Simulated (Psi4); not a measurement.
**r2SCAN/def2-SVP (core potential) run of OsO4 (osmium tetroxide)**

Aim: the vertical singlet–triplet gap of OsO4 (osmium tetroxide) at r2SCAN/def2-SVP (core potential), from 2 runs. 

The calculation is run with Psi4 1.11.

**What is known from experiment.**

OsO₄ is a tetrahedral molecule of formally d⁰ osmium(VIII) bound to four equivalent oxygen atoms, with an Os–O bond length of 1.712 Å in a compiled value from gas electron diffraction [4].

With no d electrons left on the metal in this formal picture, the outermost occupied orbitals are mainly O 2p. Synchrotron photoelectron spectroscopy of the vapour over solid OsO₄ at 297 K places the first band, A, from the 1t₁ orbital, at 12.37 eV [3]. Bands B and C follow at 13.14 and 13.54 eV, and band D, from 2a₁, at 14.67 eV [3]. B and C both arise from the 3t₂ orbital: they are the U′ and E″ components of the ²T₂ ion state, split by 0.40 eV through spin–orbit coupling [3]. A calculation without spin–orbit coupling gives a single 3t₂ ionisation, to be compared with a point between B and C that lies nearer B, because the U′ component is fourfold degenerate and E″ only twofold.

Compiled photoelectron values put the first ionisation at 12.3 eV [1] and 12.35 eV [2], and the next two at 13.1 and 13.5 eV [1]. These last two match bands B and C, and so should not be assigned to two different orbitals.

Deeper levels were measured on the same vapour with 80 eV photons, as ionisation energies against vacuum. A band centred at 30.85 eV is assigned mainly to O 2s, possibly broken up by many-body effects [3], so a single orbital energy may not represent it well. The sharp Os 4f₇/₂ and 4f₅/₂ peaks lie at 64.65 and 67.37 eV, a separation of 2.72 eV [3]. On either side of them are Os 5p₃/₂ at 58.80 eV and 5p₁/₂ at 71.98 eV, both broadened by Coster–Kronig decay [3].

Two compiled values describe the response of the whole molecule. The average dipole polarizability of the ground state is 8.17 × 10⁻²⁴ cm³ [6]; tetrahedral symmetry makes the tensor isotropic, so any diagonal component may be compared with it. The proton affinity is 676.9 kJ/mol [5], an enthalpy rather than a difference of electronic energies.

Sources

[1] a printed reference work, on electronic spectra of transition-metal halide and oxide molecules
[2] a printed reference work, on photoelectron spectra of gaseous metal halides and oxides
[3] "Photoionization Dynamics of the Tetraoxo Complexes OsO4 and RuO4" (2020, doi:10.1021/acs.inorgchem.0c00683)
[4] a printed reference work, on gas-phase molecular structures of inorganic molecules
[5] a printed reference work, on gas-phase proton affinities of small molecules
[6] a printed reference work, on average electric dipole polarizabilities of molecules

The runs below aren't set against these values.

## Step 1: The system as given

The species is OsO4 (5 atoms), meant as a singlet with charge 0. SMILES: `[O]=[Os](=[O])(=[O])=[O]`. The shape is that of a PBE0-D4/def2-TZVP optimisation.

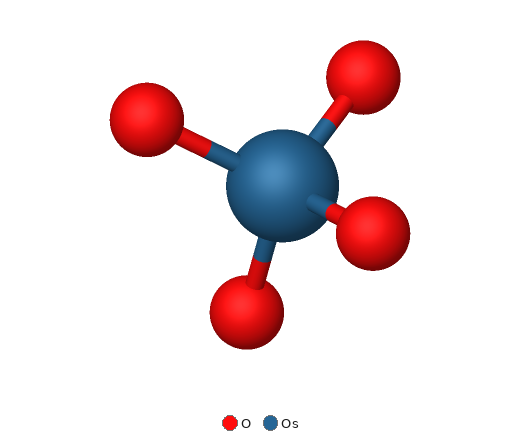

Viewed from a chosen angle; oxygen red, osmium blue.

## Step 2: The energy at r2SCAN/def2-SVP (core potential)

File o4os.inp:

```
memory 2200 mb

molecule {
  0 1
  O     -1.68529555    -0.25528310     2.70198710
  Os     0.00000000     0.00000000     0.00000000
  O      2.70614450    -1.67622487     0.27043871
  O     -1.71948070    -1.13993949    -2.43925848
  O      0.69861285     3.07144746    -0.53314843
  units au
  symmetry c1
  no_reorient
  no_com
}

set reference rks
set puream true
set e_convergence 1e-09
set d_convergence 1e-08
set scf_type pk
set dft_radial_points 99
set dft_spherical_points 590

energy('r2scan/def2-SVP')
```

Started as:

```console
psi4 -n 1 o4os.inp o4os.out
```

o4os.out, shortened:

```text
[...]
    !!!  WARNING: ECP capability is in beta. Please check occupations closely.  !!!
[...]
  Running in c1 symmetry.
[...]
  Nuclear repulsion =  233.872237749344265
[...]
  Multiplicity = 1
[...]
  Nalpha       = 24
  Nbeta        = 24
[...]
    Number of basis functions: 88
[...]
 WARNING: Atomic UHF is not converging! Try casting from a smaller basis or call Rob at CCMST.
   -------------------------
[...]
   @RKS iter   1:  -389.31072444754182    1.01197e+00   2.46901e-02 DIIS/ADIIS
[...]
   @RKS iter  16:  -391.29124265111523   -1.13687e-12   2.39550e-09 DIIS
[...]
    Orbital Energies [Eh]
    ---------------------
    Doubly Occupied:
       1A    -19.051853     2A    -19.051729     3A    -19.051729
       4A    -19.051729     5A     -3.646927     6A     -2.091661
       7A     -2.091660     8A     -2.091660     9A     -0.982618
      10A     -0.959204    11A     -0.959203    12A     -0.959203
      13A     -0.516502    14A     -0.516501    15A     -0.507096
      16A     -0.507096    17A     -0.507095    18A     -0.421301
      19A     -0.364889    20A     -0.364889    21A     -0.364888
      22A     -0.346352    23A     -0.346351    24A     -0.346350
[...]
  @RKS Final Energy:  -391.29124265111523
   => Energetics <=
    Nuclear Repulsion Energy =            233.8722377493442650
    One-Electron Energy =               -1032.0853301119689149
    Two-Electron Energy =                 450.4656983158878916
    DFT Exchange-Correlation Energy =     -43.5438486043785389
    Empirical Dispersion Energy =           0.0000000000000000
    VV10 Nonlocal Energy =                  0.0000000000000000
    Total Energy =                       -391.2912426511152262
[...]
 Multipole Moments:
 ------------------------------------------------------------------------------------
     Multipole            Electronic (a.u.)      Nuclear  (a.u.)        Total (a.u.)
 ------------------------------------------------------------------------------------
 L = 1.  Multiply by 2.5417464519 to convert [e a0] to [Debye]
 Dipole X            :          0.0001537           -0.0001512            0.0000025
 Dipole Y            :          0.0000032            0.0000000            0.0000032
 Dipole Z            :         -0.0001607            0.0001512           -0.0000095
 Magnitude           :                                                    0.0000103
[...]
```

It took 20 s on 1 thread of Intel Xeon 6975P-C (Granite Rapids), shared host; peak memory 1 GiB.

## Step 3: The triplet: energy and forces at U-r2SCAN/def2-SVP (core potential)

File job.json:

```json
{
 "schema_name": "qcschema_input",
 "schema_version": 1,
 "molecule": {
  "schema_name": "qcschema_molecule",
  "schema_version": 2,
  "symbols": ["O", "Os", "O", "O", "O"],
  "geometry": [-1.68529555, -0.2552831, 2.7019871, 0.0, 0.0, 0.0, 2.7061445, -1.67622487, 0.27043871, -1.7194807, -1.13993949, -2.43925848, 0.69861285, 3.07144746, -0.53314843],
  "molecular_charge": 0,
  "molecular_multiplicity": 3,
  "fix_symmetry": "c1",
  "fix_com": true,
  "fix_orientation": true
 },
 "driver": "gradient",
 "model": {
  "method": "r2scan",
  "basis": "def2-SVP"
 },
 "keywords": {
  "reference": "uks",
  "puream": true,
  "e_convergence": 1e-09,
  "d_convergence": 1e-08,
  "scf_type": "pk",
  "dft_radial_points": 99,
  "dft_spherical_points": 590,
  "maxiter": 100
 }
}
```

Started as:

```console
psi4 --qcschema job.json -n 1 --memory 2200MB
```

stdout, shortened:

```text
[...]
    !!!  WARNING: ECP capability is in beta. Please check occupations closely.  !!!
[...]
  Running in c1 symmetry.
[...]
  Nuclear repulsion =  233.872237749344265
[...]
  Multiplicity = 3
[...]
  Nalpha       = 25
  Nbeta        = 23
[...]
    Number of basis functions: 88
[...]
 WARNING: Atomic UHF is not converging! Try casting from a smaller basis or call Rob at CCMST.
   -------------------------
[...]
   @UKS iter   1:  -389.69305194030289    6.29643e-01   2.10368e-02 DIIS/ADIIS
[...]
   @UKS iter  46:  -391.14997320424055   -5.68434e-14   7.33938e-09 DIIS
[...]
   @S^2 Observed:                2.012612118E+00
[...]
  @UKS Final Energy:  -391.14997320424055
   => Energetics <=
    Nuclear Repulsion Energy =            233.8722377493442650
    One-Electron Energy =               -1032.4143927866416561
    Two-Electron Energy =                 451.0310959828593695
    DFT Exchange-Correlation Energy =     -43.6389141498025737
    Empirical Dispersion Energy =           0.0000000000000000
    VV10 Nonlocal Energy =                  0.0000000000000000
    Total Energy =                       -391.1499732042405526
[...]
 Multipole Moments:
 ------------------------------------------------------------------------------------
     Multipole            Electronic (a.u.)      Nuclear  (a.u.)        Total (a.u.)
 ------------------------------------------------------------------------------------
 L = 1.  Multiply by 2.5417464519 to convert [e a0] to [Debye]
 Dipole X            :         -0.1043286           -0.0001512           -0.1044798
 Dipole Y            :          0.1977278            0.0000000            0.1977278
 Dipole Z            :         -0.3044134            0.0001512           -0.3042622
 Magnitude           :                                                    0.3776079
[...]
  -Total Gradient:
     Atom            X                  Y                   Z
    ------   -----------------  -----------------  -----------------
       1        0.036987963790    -0.005751186926    -0.034164295858
       2       -0.034300387814     0.064902341292    -0.099883854080
       3       -0.044882785515     0.020732322676     0.011157444943
       4        0.064625732218     0.035872316563     0.095761087588
       5       -0.022437560657    -0.115742619018     0.027106480476
[...]
```

The result, in JSON:

```text
{
 "driver": "gradient",
 "model": {
  "method": "r2scan",
  "basis": "def2-SVP"
 },
 "success": true,
 "return_result": [0.036987963789849004, -0.0057511869263434726, -0.03416429585830166, -0.03430038781379172, 0.06490234129185245, -0.09988385407978341, -0.04488278551548547, 0.020732322676205422, 0.011157444942552053, 0.06462573221835746, 0.03587231656310373, 0.09576108758837168, -0.0224375606569594, -0.11574261901761823, 0.02710648047575797],
 "properties": {
  "calcinfo_nbasis": 88,
  "calcinfo_nmo": 88,
  "calcinfo_nalpha": 25,
  "calcinfo_nbeta": 23,
  "calcinfo_natom": 5,
  "nuclear_repulsion_energy": 233.87223774934427,
  "return_energy": -391.14997320424055,
  "return_gradient": [0.036987963789849004, -0.0057511869263434726, -0.03416429585830166, -0.03430038781379172, 0.06490234129185245, -0.09988385407978341, -0.04488278551548547, 0.020732322676205422, 0.011157444942552053, 0.06462573221835746, 0.03587231656310373, 0.09576108758837168, -0.0224375606569594, -0.11574261901761823, 0.02710648047575797],
  "scf_one_electron_energy": -1032.4143927866417,
  "scf_two_electron_energy": 451.03109598285937,
  "scf_xc_energy": -43.638914149802574,
  "scf_dipole_moment": [-0.10447975063763493, 0.1977277674896324, -0.3042621556322257],
  "scf_total_energy": -391.14997320424055,
  "scf_total_gradient": [0.036987963789849004, -0.0057511869263434726, -0.03416429585830166, -0.03430038781379172, 0.06490234129185245, -0.09988385407978341, -0.04488278551548547, 0.020732322676205422, 0.011157444942552053, 0.06462573221835746, 0.03587231656310373, 0.09576108758837168, -0.0224375606569594, -0.11574261901761823, 0.02710648047575797],
  "scf_iterations": 46
 }
}
```

Run time: 79 s. Hardware: 1 thread of Intel Xeon 6975P-C (Granite Rapids), shared host; peak memory 1 GiB.

## Step 4: Results

At r2SCAN/def2-SVP (core potential):

| quantity | value |
| --- | --- |
| singlet: total energy | -391.29124 Eh |
| singlet: dipole moment | 0.00 D |
| singlet: HOMO energy | -9.42 eV |
| singlet: LUMO energy | -4.90 eV |
| singlet: HOMO–LUMO gap | 4.53 eV |
| triplet: total energy | -391.14997 Eh |
| triplet: dipole moment | 0.96 D |
| triplet: HOMO energy (highest over α and β) | -5.26 eV |
| triplet: ⟨S²⟩ | 2.013 |
| triplet: largest force on an atom | 6.374 eV/Å |
| vertical energy of the triplet above the singlet | 3.844 eV |

At this shape the triplet lies 3.84 eV (371 kJ/mol) above the singlet.
